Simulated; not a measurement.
# RbCl: the potential curve near its minimum

The task, for RbCl: the potential curve near its minimum.

Program: an electronic-structure code. Level of theory: the levels named in each step. These are calculated values, not measurements.

**The experiment to reproduce.**

These values come from reference works and describe the diatomic molecule in the gas phase. Microwave spectroscopy gives an equilibrium bond length $r_e = 2.7869\ \mathrm{\AA}$ [6]; a second compilation has the rounded figure $2.79\ \mathrm{\AA}$ [5]. The dipole moment is $10.48\ \mathrm{D}$ [5], against roughly $13\ \mathrm{D}$ for two unit point charges at this distance, the difference reflecting the mutual polarization of the ions. The electron affinity of the molecule is $0.544 \pm 0.01\ \mathrm{eV}$ [1].

For the $^{35}\mathrm{Cl}$ nucleus the quadrupole coupling is $0.774\ \mathrm{MHz}$ in magnitude [7], also compiled as $eqQ = 0.77\ \mathrm{MHz}$ [8]. This is tiny beside the coupling in a free chlorine atom, as befits a nearly closed-shell chloride ion.

The dissociation energy $D_e$ to the separated ions $\mathrm{Rb^+}$ and $\mathrm{Cl^-}$ is $4.917\ \mathrm{eV}$ [2]. Atomization to neutral Rb and Cl takes $100.5\ \mathrm{kcal/mol}$ [3], or about $4.4\ \mathrm{eV}$. The ionic limit lies higher by the ionization energy of Rb less the electron affinity of Cl, roughly $0.6\ \mathrm{eV}$, so the two energies are consistent. Both $r_e$ and $D_e$ refer to the minimum of the potential curve and can be compared with a static calculation without vibrational correction.

More doubtful is a bond dissociation energy of $444\ \mathrm{kJ/mol}$ [4], an older compiled value that lies above the usual figure of about $428\ \mathrm{kJ/mol}$.

Sources

[1] a printed reference work, on electron affinities of molecules and radicals
[2] a printed reference work, on ionic bond model for alkali halide molecules
[3] a printed reference work, on bond energies and atomization of binary compounds
[4] a printed reference work, on melting points, boiling points and bond dissociation energies
[5] a printed reference work, on dipole moments and bond data of small molecules
[6] a printed reference work, on gas-phase molecular structures of inorganic molecules
[7] a printed reference work, on nuclear quadrupole coupling in diatomic halides
[8] a printed reference work, on nuclear quadrupole coupling constants in molecules

Compared below:

From Liu, Meijer, Perez-Rios, Phys. Chem. Chem. Phys. 22 (2020) 24191, for the gas of ClRb: dipole moment 10.51 D.

How close the calculation comes is told below.

## 1. Starting point

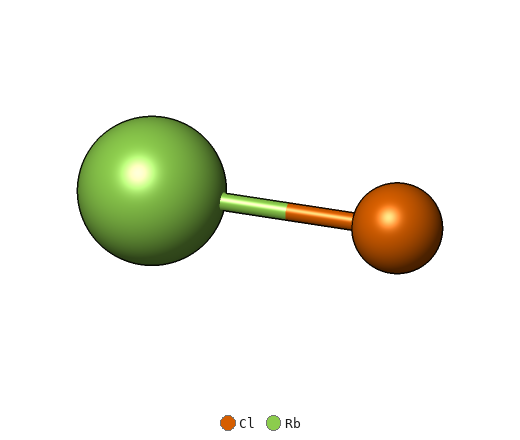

The starting structure, seen from a chosen angle (chlorine orange, rubidium green).

Structure file:

```xyz
2

Cl    0.0000    0.0000    0.0000
Rb    0.0000    0.0000    2.7231
```

## 2. A rough first relaxation, PBE-D4/def2-SVP

This run stands in another session on the same molecule. It ended at:

```xyz
2

Cl    0.0000    0.0000   -0.0495
Rb    0.0000    0.0000    2.7726
```

## 3. Relaxation, PBE0-D4/def2-TZVPP

This run stands in another session on the same molecule. It ended at:

```xyz
2

Cl    0.0000    0.0000   -0.0580
Rb    0.0000    0.0000    2.7811
```

## 4. Bond length 2.4984 Å, PBE0-D4/def2-QZVPP

input.yaml reads:

```yaml
crystal:
  periodic: [false, false, false]
  atoms:
    - { symbol: Cl, position_ang: [0.0, 0.0, 0.0] }
    - { symbol: Rb, position_ang: [0.0, 0.0, 2.4984] }
basis:
  gaussian: { orbitals: def2-QZVPP.json }
hamiltonian:
  xc: pbe0
  dispersion: d4
```

Started as:

```
> dft run input.yaml --threads 2 --pin off --max-ram 5120MiB --backend cpu --events-out ev --progress --plain --runs-dir out
```

Standard output, shortened:

```text
Warning: RAYON_NUM_THREADS=2 ignored (pool sized by the plan → 2); use --threads N
[...]
Functional definition: PBE0
[...]
716 factors; their error is unknown
[...]
mean field -13176.63173129 eV, -484.2322846832 hartree, gradient 3.1e-5 eV, S^2 0.000000; 0 other end points of the search recorded, 0 dependent functions left out
reference -13176.63177492 eV, -484.2322862864 hartree; 13, 13 occupied and 120, 120 virtual orbitals, 716 factors
Total energy: -13176.65102569 eV, -484.2329937394 hartree
```

Wall time 1.3 s (2 threads of Intel Xeon Platinum 8488C (Sapphire Rapids), shared host); peak memory 0.22 GiB.

## 5. Bond length 2.6119 Å, PBE0-D4/def2-QZVPP

Edit input.yaml of step 4 so:

```diff
@@ -4,3 +4,3 @@
     - { symbol: Cl, position_ang: [0.0, 0.0, 0.0] }
-    - { symbol: Rb, position_ang: [0.0, 0.0, 2.4984] }
+    - { symbol: Rb, position_ang: [0.0, 0.0, 2.6119] }
 basis:
```

Started as:

```
> dft run input.yaml --threads 2 --pin off --max-ram 5120MiB --backend cpu --events-out ev --progress --plain --runs-dir out
```

Standard output, shortened:

```text
Warning: RAYON_NUM_THREADS=2 ignored (pool sized by the plan → 2); use --threads N
[...]
Functional definition: PBE0
[...]
716 factors; their error is unknown
[...]
mean field -13176.88198749 eV, -484.2414814287 hartree, gradient 1.6e-5 eV, S^2 0.000000; 0 other end points of the search recorded, 0 dependent functions left out
reference -13176.88203192 eV, -484.2414830616 hartree; 13, 13 occupied and 120, 120 virtual orbitals, 716 factors
Total energy: -13176.90121041 eV, -484.2421878582 hartree
```

Wall time 1.6 s (2 threads of Intel Xeon Platinum 8488C (Sapphire Rapids), shared host); peak memory 0.22 GiB.

## 6. Bond length 2.7113 Å, PBE0-D4/def2-QZVPP

Edit input.yaml of step 5 so:

```diff
@@ -4,3 +4,3 @@
     - { symbol: Cl, position_ang: [0.0, 0.0, 0.0] }
-    - { symbol: Rb, position_ang: [0.0, 0.0, 2.6119] }
+    - { symbol: Rb, position_ang: [0.0, 0.0, 2.7113] }
 basis:
```

Started as:

```
> dft run input.yaml --threads 2 --pin off --max-ram 5120MiB --backend cpu --events-out ev --progress --plain --runs-dir out
```

Standard output, shortened:

```text
Warning: RAYON_NUM_THREADS=2 ignored (pool sized by the plan → 2); use --threads N
[...]
Functional definition: PBE0
[...]
716 factors; their error is unknown
[...]
mean field -13176.99250165 eV, -484.2455427493 hartree, gradient 1.4e-5 eV, S^2 0.000000; 0 other end points of the search recorded, 0 dependent functions left out
reference -13176.99254702 eV, -484.2455444165 hartree; 13, 13 occupied and 120, 120 virtual orbitals, 716 factors
Total energy: -13177.01165485 eV, -484.2462466165 hartree
```

Run time: 1.2 s. Hardware: 2 threads of Intel Xeon Platinum 8488C (Sapphire Rapids), shared host; peak memory 0.21 GiB.

## 7. Bond length 2.7823 Å, PBE0-D4/def2-QZVPP

Edit input.yaml of step 6 so:

```diff
@@ -4,3 +4,3 @@
     - { symbol: Cl, position_ang: [0.0, 0.0, 0.0] }
-    - { symbol: Rb, position_ang: [0.0, 0.0, 2.7113] }
+    - { symbol: Rb, position_ang: [0.0, 0.0, 2.7823] }
 basis:
```

Started as:

```
> dft run input.yaml --threads 2 --pin off --max-ram 5120MiB --backend cpu --events-out ev --progress --plain --runs-dir out
```

Standard output, shortened:

```text
Warning: RAYON_NUM_THREADS=2 ignored (pool sized by the plan → 2); use --threads N
[...]
Functional definition: PBE0
[...]
716 factors; their error is unknown
[...]
mean field -13177.02637664 eV, -484.2467876324 hartree, gradient 1.4e-5 eV, S^2 0.000000; 0 other end points of the search recorded, 0 dependent functions left out
reference -13177.02642282 eV, -484.2467893293 hartree; 13, 13 occupied and 120, 120 virtual orbitals, 716 factors
Total energy: -13177.04547854 eV, -484.2474896141 hartree
```

Wall time 1.3 s (2 threads of Intel Xeon Platinum 8488C (Sapphire Rapids), shared host); peak memory 0.22 GiB.

## 8. Bond length 2.8391 Å, PBE0-D4/def2-QZVPP

Edit input.yaml of step 7 so:

```diff
@@ -4,3 +4,3 @@
     - { symbol: Cl, position_ang: [0.0, 0.0, 0.0] }
-    - { symbol: Rb, position_ang: [0.0, 0.0, 2.7823] }
+    - { symbol: Rb, position_ang: [0.0, 0.0, 2.8391] }
 basis:
```

Started as:

```
> dft run input.yaml --threads 2 --pin off --max-ram 5120MiB --backend cpu --events-out ev --progress --plain --runs-dir out
```

Standard output, shortened:

```text
Warning: RAYON_NUM_THREADS=2 ignored (pool sized by the plan → 2); use --threads N
[...]
Functional definition: PBE0
[...]
716 factors; their error is unknown
[...]
mean field -13177.03272417 eV, -484.2470208996 hartree, gradient 1.4e-5 eV, S^2 0.000000; 0 other end points of the search recorded, 0 dependent functions left out
reference -13177.03277108 eV, -484.2470226235 hartree; 13, 13 occupied and 120, 120 virtual orbitals, 716 factors
Total energy: -13177.05178676 eV, -484.2477214368 hartree
```

Run time: 1.3 s. Hardware: 2 threads of Intel Xeon Platinum 8488C (Sapphire Rapids), shared host; peak memory 0.22 GiB.

## 9. Bond length 2.9101 Å, PBE0-D4/def2-QZVPP

Edit input.yaml of step 8 so:

```diff
@@ -4,3 +4,3 @@
     - { symbol: Cl, position_ang: [0.0, 0.0, 0.0] }
-    - { symbol: Rb, position_ang: [0.0, 0.0, 2.8391] }
+    - { symbol: Rb, position_ang: [0.0, 0.0, 2.9101] }
 basis:
```

Started as:

```
> dft run input.yaml --threads 2 --pin off --max-ram 5120MiB --backend cpu --events-out ev --progress --plain --runs-dir out
```

Standard output, shortened:

```text
Warning: RAYON_NUM_THREADS=2 ignored (pool sized by the plan → 2); use --threads N
[...]
Functional definition: PBE0
[...]
716 factors; their error is unknown
[...]
mean field -13177.02016928 eV, -484.2465595159 hartree, gradient 7.2e-5 eV, S^2 0.000000; 0 other end points of the search recorded, 0 dependent functions left out
reference -13177.02021724 eV, -484.2465612786 hartree; 13, 13 occupied and 120, 120 virtual orbitals, 716 factors
Total energy: -13177.03918994 eV, -484.2472585124 hartree
```

Wall time 1.2 s (2 threads of Intel Xeon Platinum 8488C (Sapphire Rapids), shared host); peak memory 0.22 GiB.

## 10. Bond length 2.9952 Å, PBE0-D4/def2-QZVPP

Edit input.yaml of step 9 so:

```diff
@@ -4,3 +4,3 @@
     - { symbol: Cl, position_ang: [0.0, 0.0, 0.0] }
-    - { symbol: Rb, position_ang: [0.0, 0.0, 2.9101] }
+    - { symbol: Rb, position_ang: [0.0, 0.0, 2.9952] }
 basis:
```

Started as:

```
> dft run input.yaml --threads 2 --pin off --max-ram 5120MiB --backend cpu --events-out ev --progress --plain --runs-dir out
```

Standard output, shortened:

```text
Warning: RAYON_NUM_THREADS=2 ignored (pool sized by the plan → 2); use --threads N
[...]
Functional definition: PBE0
[...]
716 factors; their error is unknown
[...]
mean field -13176.98196023 eV, -484.2451553591 hartree, gradient 7.6e-5 eV, S^2 0.000000; 0 other end points of the search recorded, 0 dependent functions left out
reference -13176.98200964 eV, -484.2451571750 hartree; 13, 13 occupied and 120, 120 virtual orbitals, 716 factors
Total energy: -13177.00095374 eV, -484.2458533581 hartree
```

Wall time 1.1 s (2 threads of Intel Xeon Platinum 8488C (Sapphire Rapids), shared host); peak memory 0.22 GiB.

## 11. Bond length 3.0946 Å, PBE0-D4/def2-QZVPP

Edit input.yaml of step 10 so:

```diff
@@ -4,3 +4,3 @@
     - { symbol: Cl, position_ang: [0.0, 0.0, 0.0] }
-    - { symbol: Rb, position_ang: [0.0, 0.0, 2.9952] }
+    - { symbol: Rb, position_ang: [0.0, 0.0, 3.0946] }
 basis:
```

Started as:

```
> dft run input.yaml --threads 2 --pin off --max-ram 5120MiB --backend cpu --events-out ev --progress --plain --runs-dir out
```

Standard output, shortened:

```text
Warning: RAYON_NUM_THREADS=2 ignored (pool sized by the plan → 2); use --threads N
[...]
Functional definition: PBE0
[...]
716 factors; their error is unknown
[...]
mean field -13176.91420825 eV, -484.2426655200 hartree, gradient 8.5e-5 eV, S^2 0.000000; 0 other end points of the search recorded, 0 dependent functions left out
reference -13176.91425954 eV, -484.2426674050 hartree; 13, 13 occupied and 120, 120 virtual orbitals, 716 factors
Total energy: -13176.93323552 eV, -484.2433647591 hartree
```

Wall time 1.2 s (2 threads of Intel Xeon Platinum 8488C (Sapphire Rapids), shared host); peak memory 0.22 GiB.

## 12. Bond length 3.2365 Å, PBE0-D4/def2-QZVPP

Edit input.yaml of step 11 so:

```diff
@@ -4,3 +4,3 @@
     - { symbol: Cl, position_ang: [0.0, 0.0, 0.0] }
-    - { symbol: Rb, position_ang: [0.0, 0.0, 3.0946] }
+    - { symbol: Rb, position_ang: [0.0, 0.0, 3.2365] }
 basis:
```

Started as:

```
> dft run input.yaml --threads 2 --pin off --max-ram 5120MiB --backend cpu --events-out ev --progress --plain --runs-dir out
```

Standard output, shortened:

```text
Warning: RAYON_NUM_THREADS=2 ignored (pool sized by the plan → 2); use --threads N
[...]
Functional definition: PBE0
[...]
716 factors; their error is unknown
[...]
mean field -13176.78968924 eV, -484.2380895308 hartree, gradient 1.5e-5 eV, S^2 0.000000; 0 other end points of the search recorded, 0 dependent functions left out
reference -13176.78974354 eV, -484.2380915261 hartree; 13, 13 occupied and 120, 120 virtual orbitals, 716 factors
Total energy: -13176.80903244 eV, -484.2388003803 hartree
```

Wall time 1.7 s (2 threads of Intel Xeon Platinum 8488C (Sapphire Rapids), shared host); peak memory 0.21 GiB.

## 13. Bond length 2.4984 Å, PBE-D4/def2-QZVPP

input.yaml reads:

```yaml
crystal:
  periodic: [false, false, false]
  atoms:
    - { symbol: Cl, position_ang: [0.0, 0.0, 0.0] }
    - { symbol: Rb, position_ang: [0.0, 0.0, 2.4984] }
basis:
  gaussian: { orbitals: def2-QZVPP.json }
hamiltonian:
  xc: pbe
  dispersion: d4
```

Started as:

```
> dft run input.yaml --threads 2 --pin off --max-ram 5120MiB --backend cpu --events-out ev --progress --plain --runs-dir out
```

Standard output, shortened:

```text
Warning: RAYON_NUM_THREADS=2 ignored (pool sized by the plan → 2); use --threads N
[...]
Functional definition: PBE
[...]
673 factors; their error is unknown
[...]
mean field -13175.61777002 eV, -484.1950222937 hartree, gradient 8.5e-5 eV, S^2 0.000000; 0 other end points of the search recorded, 0 dependent functions left out
reference -13175.61782887 eV, -484.1950244563 hartree; 13, 13 occupied and 120, 120 virtual orbitals, 673 factors
Total energy: -13175.64057609 eV, -484.1958604014 hartree
```

Run time: 0.88 s. Hardware: 2 threads of Intel Xeon Platinum 8488C (Sapphire Rapids), shared host; peak memory 0.16 GiB.

## 14. Bond length 2.6119 Å, PBE-D4/def2-QZVPP

Edit input.yaml of step 13 so:

```diff
@@ -4,3 +4,3 @@
     - { symbol: Cl, position_ang: [0.0, 0.0, 0.0] }
-    - { symbol: Rb, position_ang: [0.0, 0.0, 2.4984] }
+    - { symbol: Rb, position_ang: [0.0, 0.0, 2.6119] }
 basis:
```

Started as:

```
> dft run input.yaml --threads 2 --pin off --max-ram 5120MiB --backend cpu --events-out ev --progress --plain --runs-dir out
```

Standard output, shortened:

```text
Warning: RAYON_NUM_THREADS=2 ignored (pool sized by the plan → 2); use --threads N
[...]
Functional definition: PBE
[...]
673 factors; their error is unknown
[...]
mean field -13175.86858852 eV, -484.2042397037 hartree, gradient 1.3e-5 eV, S^2 0.000000; 0 other end points of the search recorded, 0 dependent functions left out
reference -13175.86865005 eV, -484.2042419647 hartree; 13, 13 occupied and 120, 120 virtual orbitals, 673 factors
Total energy: -13175.89128348 eV, -484.2050737280 hartree
```

It took 1.1 s on 2 threads of Intel Xeon Platinum 8488C (Sapphire Rapids), shared host; peak memory 0.16 GiB.

## 15. Bond length 2.7113 Å, PBE-D4/def2-QZVPP

Edit input.yaml of step 14 so:

```diff
@@ -4,3 +4,3 @@
     - { symbol: Cl, position_ang: [0.0, 0.0, 0.0] }
-    - { symbol: Rb, position_ang: [0.0, 0.0, 2.6119] }
+    - { symbol: Rb, position_ang: [0.0, 0.0, 2.7113] }
 basis:
```

Started as:

```
> dft run input.yaml --threads 2 --pin off --max-ram 5120MiB --backend cpu --events-out ev --progress --plain --runs-dir out
```

Standard output, shortened:

```text
Warning: RAYON_NUM_THREADS=2 ignored (pool sized by the plan → 2); use --threads N
[...]
Functional definition: PBE
[...]
673 factors; their error is unknown
[...]
mean field -13175.98148174 eV, -484.2083884528 hartree, gradient 1.7e-5 eV, S^2 0.000000; 0 other end points of the search recorded, 0 dependent functions left out
reference -13175.98154584 eV, -484.2083908086 hartree; 13, 13 occupied and 120, 120 virtual orbitals, 673 factors
Total energy: -13176.00406507 eV, -484.2092183750 hartree
```

Wall time 1 s (2 threads of Intel Xeon Platinum 8488C (Sapphire Rapids), shared host); peak memory 0.16 GiB.

## 16. Bond length 2.7823 Å, PBE-D4/def2-QZVPP

Edit input.yaml of step 15 so:

```diff
@@ -4,3 +4,3 @@
     - { symbol: Cl, position_ang: [0.0, 0.0, 0.0] }
-    - { symbol: Rb, position_ang: [0.0, 0.0, 2.7113] }
+    - { symbol: Rb, position_ang: [0.0, 0.0, 2.7823] }
 basis:
```

Started as:

```
> dft run input.yaml --threads 2 --pin off --max-ram 5120MiB --backend cpu --events-out ev --progress --plain --runs-dir out
```

Standard output, shortened:

```text
Warning: RAYON_NUM_THREADS=2 ignored (pool sized by the plan → 2); use --threads N
[...]
Functional definition: PBE
[...]
673 factors; their error is unknown
[...]
mean field -13176.01774466 eV, -484.2097210908 hartree, gradient 1.5e-5 eV, S^2 0.000000; 0 other end points of the search recorded, 0 dependent functions left out
reference -13176.01781070 eV, -484.2097235177 hartree; 13, 13 occupied and 120, 120 virtual orbitals, 673 factors
Total energy: -13176.04024255 eV, -484.2105478727 hartree
```

Run time: 0.97 s. Hardware: 2 threads of Intel Xeon Platinum 8488C (Sapphire Rapids), shared host; peak memory 0.16 GiB.

## 17. Bond length 2.8391 Å, PBE-D4/def2-QZVPP

Edit input.yaml of step 16 so:

```diff
@@ -4,3 +4,3 @@
     - { symbol: Cl, position_ang: [0.0, 0.0, 0.0] }
-    - { symbol: Rb, position_ang: [0.0, 0.0, 2.7823] }
+    - { symbol: Rb, position_ang: [0.0, 0.0, 2.8391] }
 basis:
```

Started as:

```
> dft run input.yaml --threads 2 --pin off --max-ram 5120MiB --backend cpu --events-out ev --progress --plain --runs-dir out
```

Standard output, shortened:

```text
Warning: RAYON_NUM_THREADS=2 ignored (pool sized by the plan → 2); use --threads N
[...]
Functional definition: PBE
[...]
673 factors; their error is unknown
[...]
mean field -13176.02627508 eV, -484.2100345778 hartree, gradient 2.2e-5 eV, S^2 0.000000; 0 other end points of the search recorded, 0 dependent functions left out
reference -13176.02634270 eV, -484.2100370630 hartree; 13, 13 occupied and 120, 120 virtual orbitals, 673 factors
Total energy: -13176.04870399 eV, -484.2108588250 hartree
```

Run time: 0.9 s. Hardware: 2 threads of Intel Xeon Platinum 8488C (Sapphire Rapids), shared host; peak memory 0.16 GiB.

## 18. Bond length 2.9101 Å, PBE-D4/def2-QZVPP

Edit input.yaml of step 17 so:

```diff
@@ -4,3 +4,3 @@
     - { symbol: Cl, position_ang: [0.0, 0.0, 0.0] }
-    - { symbol: Rb, position_ang: [0.0, 0.0, 2.8391] }
+    - { symbol: Rb, position_ang: [0.0, 0.0, 2.9101] }
 basis:
```

Started as:

```
> dft run input.yaml --threads 2 --pin off --max-ram 5120MiB --backend cpu --events-out ev --progress --plain --runs-dir out
```

Standard output, shortened:

```text
Warning: RAYON_NUM_THREADS=2 ignored (pool sized by the plan → 2); use --threads N
[...]
Functional definition: PBE
[...]
673 factors; their error is unknown
[...]
mean field -13176.01667179 eV, -484.2096816633 hartree, gradient 2.6e-5 eV, S^2 0.000000; 0 other end points of the search recorded, 0 dependent functions left out
reference -13176.01674142 eV, -484.2096842223 hartree; 13, 13 occupied and 120, 120 virtual orbitals, 673 factors
Total energy: -13176.03901926 eV, -484.2105029179 hartree
```

Wall time 1 s (2 threads of Intel Xeon Platinum 8488C (Sapphire Rapids), shared host); peak memory 0.15 GiB.

## 19. Bond length 2.9952 Å, PBE-D4/def2-QZVPP

Edit input.yaml of step 18 so:

```diff
@@ -4,3 +4,3 @@
     - { symbol: Cl, position_ang: [0.0, 0.0, 0.0] }
-    - { symbol: Rb, position_ang: [0.0, 0.0, 2.9101] }
+    - { symbol: Rb, position_ang: [0.0, 0.0, 2.9952] }
 basis:
```

Started as:

```
> dft run input.yaml --threads 2 --pin off --max-ram 5120MiB --backend cpu --events-out ev --progress --plain --runs-dir out
```

Standard output, shortened:

```text
Warning: RAYON_NUM_THREADS=2 ignored (pool sized by the plan → 2); use --threads N
[...]
Functional definition: PBE
[...]
673 factors; their error is unknown
[...]
mean field -13175.98218671 eV, -484.2084143600 hartree, gradient 3.0e-5 eV, S^2 0.000000; 0 other end points of the search recorded, 0 dependent functions left out
reference -13175.98225874 eV, -484.2084170071 hartree; 13, 13 occupied and 120, 120 virtual orbitals, 673 factors
Total energy: -13176.00445769 eV, -484.2092328033 hartree
```

It took 1.3 s on 2 threads of Intel Xeon Platinum 8488C (Sapphire Rapids), shared host; peak memory 0.16 GiB.

## 20. Bond length 3.0946 Å, PBE-D4/def2-QZVPP

Edit input.yaml of step 19 so:

```diff
@@ -4,3 +4,3 @@
     - { symbol: Cl, position_ang: [0.0, 0.0, 0.0] }
-    - { symbol: Rb, position_ang: [0.0, 0.0, 2.9952] }
+    - { symbol: Rb, position_ang: [0.0, 0.0, 3.0946] }
 basis:
```

Started as:

```
> dft run input.yaml --threads 2 --pin off --max-ram 5120MiB --backend cpu --events-out ev --progress --plain --runs-dir out
```

Standard output, shortened:

```text
Warning: RAYON_NUM_THREADS=2 ignored (pool sized by the plan → 2); use --threads N
[...]
Functional definition: PBE
[...]
673 factors; their error is unknown
[...]
mean field -13175.91887461 eV, -484.2060876833 hartree, gradient 3.7e-5 eV, S^2 0.000000; 0 other end points of the search recorded, 0 dependent functions left out
reference -13175.91894934 eV, -484.2060904296 hartree; 13, 13 occupied and 120, 120 virtual orbitals, 673 factors
Total energy: -13175.94112344 eV, -484.2069053127 hartree
```

It took 1.8 s on 2 threads of Intel Xeon Platinum 8488C (Sapphire Rapids), shared host; peak memory 0.16 GiB.

## 21. Bond length 3.2365 Å, PBE-D4/def2-QZVPP

Edit input.yaml of step 20 so:

```diff
@@ -4,3 +4,3 @@
     - { symbol: Cl, position_ang: [0.0, 0.0, 0.0] }
-    - { symbol: Rb, position_ang: [0.0, 0.0, 3.0946] }
+    - { symbol: Rb, position_ang: [0.0, 0.0, 3.2365] }
 basis:
```

Started as:

```
> dft run input.yaml --threads 2 --pin off --max-ram 5120MiB --backend cpu --events-out ev --progress --plain --runs-dir out
```

Standard output, shortened:

```text
Warning: RAYON_NUM_THREADS=2 ignored (pool sized by the plan → 2); use --threads N
[...]
Functional definition: PBE
[...]
673 factors; their error is unknown
[...]
mean field -13175.80061665 eV, -484.2017417836 hartree, gradient 2.0e-5 eV, S^2 0.000000; 0 other end points of the search recorded, 0 dependent functions left out
reference -13175.80069487 eV, -484.2017446580 hartree; 13, 13 occupied and 120, 120 virtual orbitals, 673 factors
Total energy: -13175.82312468 eV, -484.2025689384 hartree
```

Wall time 1 s (2 threads of Intel Xeon Platinum 8488C (Sapphire Rapids), shared host); peak memory 0.16 GiB.

[end of part 1 of 2]
